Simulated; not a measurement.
**HBr (hydrogen bromide): PBE-QIDH/cc-pVTZ**

Aim: the vertical singlet–triplet gap of HBr (hydrogen bromide) at PBE-QIDH/cc-pVTZ, from 2 runs. 

The results are computed with an electronic-structure code.

30 further runs of the same task are left out: 30 set aside as unsound or not needed.

**What is known from experiment.**

Compiled equilibrium bond lengths of gaseous HBr are 0.1414 nm from spectroscopy [12] and 1.4145 Å from microwave spectroscopy [14]; a bond length of 1.41 Å is also tabulated [13]. Rotational constants were obtained from infrared line positions of the gas in an absorption cell, with a grating spectrometer that fully separated the lines of the two bromine isotopes [8]. For H⁷⁹Br, B₀ is 8.3516 ± 0.0001 cm⁻¹ and B₁ is 8.1190 ± 0.0001 cm⁻¹; for H⁸¹Br they are 8.3490 ± 0.0002 and 8.1165 ± 0.0002 cm⁻¹ [8]. The derived equilibrium constant of H⁷⁹Br, Bₑ = 8.4678 ± 0.0001 cm⁻¹ [8], is the one that corresponds to a calculated minimum-energy geometry. A compiled B of 8.46 cm⁻¹ [7] lies close to this equilibrium constant and well above B₀. The same infrared study places the fundamental of H⁷⁹Br at 2558.939 ± 0.001 cm⁻¹, and the first overtone at 5027.378 cm⁻¹ for H⁷⁹Br and 5026.636 cm⁻¹ for H⁸¹Br [8]. It also quotes a third overtone of H⁷⁹Br at 9694.495 cm⁻¹ from earlier photographic work [8]. Anharmonic analysis of the band centres gives a harmonic frequency ωₑ of 2649.855 cm⁻¹ for H⁷⁹Br [8]. Anharmonicity thus lowers the fundamental by about 91 cm⁻¹, and a harmonic calculation belongs beside ωₑ. Of the compiled stretching frequencies, 2558 cm⁻¹ for the vapour [18] matches the fundamental and 2650 cm⁻¹ [12] the harmonic value.

The compiled dissociation energies are 87.5 kcal/mol at 298 K [1], 87 kcal/mol [3] and 362 kJ/mol [2], which agree to within about 4 kJ/mol. A static well depth computed without spin-orbit coupling lies higher than the dissociation energy at absolute zero for two reasons: the zero-point energy of the molecule takes away about 16 kJ/mol, and the spin-orbit stabilisation of the free bromine atom about 15 kJ/mol more. At 298 K, thermal enthalpy restores about 4 kJ/mol. The enthalpy of formation of the gas from the elements is compiled as −36.2 kJ/mol [4, 5] and as −8.66 kcal/mol [6], the same value in different units; at 298 K the reference state of bromine is the liquid, so a calculation that starts from gaseous Br₂ must also include its vaporisation. The permanent dipole moment is compiled as 2.74 × 10⁻³⁰ C m [9], 0.82 D [10] and 0.827 D [11], which agree to about one per cent. Mean polarisability volumes are 3.49 Å³ from molar refraction [16], 3.58 × 10⁻²⁴ cm³ in an older compilation [15] and 3.61 × 10⁻²⁴ cm³ [17]; 1 Å³ equals 10⁻²⁴ cm³, so these values span 0.12 Å³. For the deuterated molecule DBr, the magnitude of the ⁷⁹Br nuclear quadrupole coupling is compiled as 533 MHz [19]. Comparison with a computed electric field gradient also requires the quadrupole moment of the ⁷⁹Br nucleus.

Sources

[1] a printed reference work, on bond dissociation energies of gaseous molecules
[2] a printed reference work, on chemical bonds, bond energies and intermolecular forces
[3] a printed reference work, on electronegativity, bond polarity and oxidation numbers
[4] a printed reference work, on thermochemical and physical properties of inorganic compounds
[5] a printed reference work, on standard thermodynamic data of elements and compounds
[6] a printed reference work, on heats and free energies of formation of compounds
[7] a printed reference work, on rotational energy levels and spectroscopy of linear molecules
[8] "Infrared Spectrum of Hydrobromic Aid" (1960, doi:10.6028/jres.064A.039)
[9] a printed reference work, on preparation and properties of halogens and hydrogen halides
[10] a printed reference work, on bond lengths and dipole moments of small molecules
[11] a printed reference work, on permittivity and dipole moments of gases
[12] a printed reference work, on molecular spectroscopy data for small molecules
[13] a printed reference work, on bond energies and bond lengths of simple molecules
[14] a printed reference work, on bond lengths and angles of gas-phase inorganic molecules
[15] a printed reference work, on heats of formation and intermolecular forces of molecules
[16] a printed reference work, on dipole moments and polarizabilities of small molecules
[17] a printed reference work, on molecular dipole moments, polarizabilities and electron affinities
[18] a printed reference work, on XH stretching frequencies of simple hydrides
[19] a printed reference work, on nuclear quadrupole coupling in diatomic halides

This is context; the session makes no direct comparison.

## Step 1: The structure to begin with

HBr has 2 atoms, charge 0, and is taken as a singlet. SMILES: `Br`. The coordinates come from a PBE0-D4/def2-TZVP relaxation.

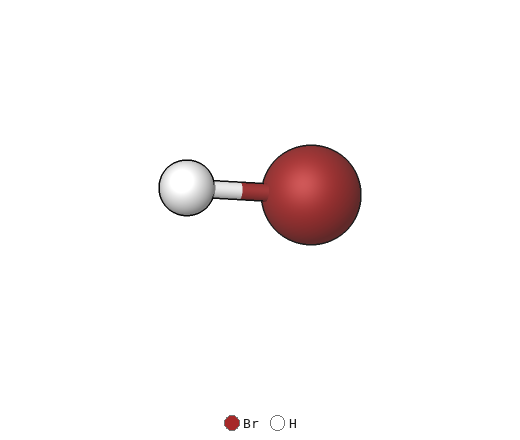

The structure, seen from a chosen angle (bromine red, hydrogen white).

## Step 2: The energy at PBE-QIDH/cc-pVTZ

File molecule.yaml:

```yaml
crystal:
  periodic: [false, false, false]
  atoms:
    - {symbol: Br, position_ang: [-0.603220, 0.217960, -0.305050]}
    - {symbol: H, position_ang: [0.603220, -0.217960, 0.305050]}
basis:
  gaussian:
    orbitals: cc-pVTZ
hamiltonian:
  xc: {name: PBE-QIDH}
accuracy: high
output: {orbitals: {seedname: orbitals}}
correlation:
  frozen_orbitals: {Br: 9, H: 0}
```

Started as:

```
$ dft run molecule.yaml --threads 1 --pin off --max-ram 3480MiB --events-out events.jsonl --progress --plain --runs-dir runs
```

What it wrote:

```text
Warning: RAYON_NUM_THREADS=1 ignored (pool sized by the plan → 1); use --threads N
Functional definition: PBE-QIDH
  name "PBE-QIDH"
  parameter a = 3^(-1/3)
  parameter c = 1/3
  exchange = (1 - a)*pbe_x + a*exact_x
  correlation = (1 - c)*pbe_c + c*(mp2_os + mp2_ss)
735 factors; integrals over basis functions are off by at most 4.3e-9 eV
mean field evaluation 1: about -70044.3240 eV, gradient 7.4e0 eV
mean field evaluation 2: about -70044.3471 eV, gradient 7.5e0 eV
mean field evaluation 4: about -70044.5781 eV, gradient 7.5e-1 eV
mean field evaluation 8: about -70044.5803 eV, gradient 8.3e-3 eV
mean field evaluation 16: about -70044.5803 eV, gradient 5.7e-8 eV
mean field -70044.58025196 eV, -2574.0908463377 hartree, gradient 7.5e-8 eV, S^2 0.000000; 0 other end points of the search recorded, 0 dependent functions left out
9 core orbitals not correlated: weight in the atoms' cores, before any rotation towards them, 1.000 or more for the frozen orbitals, at most 0.000 for the correlated occupied ones
reference -70044.58025256 eV, -2574.0908463598 hartree; 9, 9 occupied and 39, 39 virtual orbitals, 735 factors
second order -7.22372035 eV of doubles, -0.00000000 eV of singles
Total energy: -70046.98815934 eV, -2574.1793353019 hartree
```

Wall time 2.3 s (1 thread of Arm Neoverse V2, shared host); peak memory 0.11 GiB.

## Step 3: The triplet at the same level

File in.yaml:

```yaml
crystal:
  periodic: [false, false, false]
  atoms:
    - symbol: Br
      position_ang: [-0.603220, 0.217960, -0.305050]
    - symbol: H
      position_ang: [0.603220, -0.217960, 0.305050]
basis:
  gaussian:
    orbitals: cc-pVTZ
correlation:
  frozen_orbitals: {Br: 9, H: 0}
hamiltonian:
  xc: {name: PBE-QIDH}
accuracy: high
magnetization:
  spin_polarized: true
  initial_magnetization: 2
output:
  orbitals: {seedname: orbitals}
```

Started as:

```
$ dft run in.yaml --threads 1 --pin off --max-ram 3480MiB --events-out events.jsonl --progress --plain --runs-dir runs
```

What it wrote (excerpt; [...] marks lines left out):

```text
Warning: RAYON_NUM_THREADS=1 ignored (pool sized by the plan → 1); use --threads N
Functional definition: PBE-QIDH
  name "PBE-QIDH"
[...]
735 factors; integrals over basis functions are off by at most 4.3e-9 eV
[...]
mean field -70038.43356223 eV, -2573.8649596566 hartree, gradient 5.9e-8 eV, S^2 2.008381; 0 other end points of the search recorded, 0 dependent functions left out
9 core orbitals not correlated: weight in the atoms' cores, before any rotation towards them, 1.000 or more for the frozen orbitals, at most 0.000 for the correlated occupied ones
reference -70038.43356286 eV, -2573.8649596798 hartree; 10, 8 occupied and 38, 40 virtual orbitals, 735 factors
second order -6.52374200 eV of doubles, -0.00000000 eV of singles
Total energy: -70040.60814353 eV, -2573.9448740454 hartree
```

Run time: 3 s. Hardware: 1 thread of Arm Neoverse V2, shared host; peak memory 0.15 GiB.

## Step 4: Outcome

Level: PBE-QIDH/cc-pVTZ, 9 core orbitals frozen.

| quantity | value |
| --- | --- |
| singlet: total energy | -2574.17934 Eh |
| singlet: HOMO energy (SCF part's orbitals) | -10.82 eV |
| singlet: LUMO energy (SCF part's orbitals) | 1.58 eV |
| singlet: HOMO–LUMO gap (SCF part's orbitals) | 12.40 eV |
| triplet: total energy | -2573.94487 Eh |
| triplet: HOMO energy (SCF part's orbitals) (highest over α and β) | -4.51 eV |
| triplet: LUMO energy (SCF part's orbitals) (lowest over α and β) | -4.28 eV |
| triplet: ⟨S²⟩ | 2.008 |
| vertical energy of the triplet above the singlet | 6.380 eV |

**Reading.** At this shape the triplet lies 6.38 eV (147 kcal/mol) above the singlet.
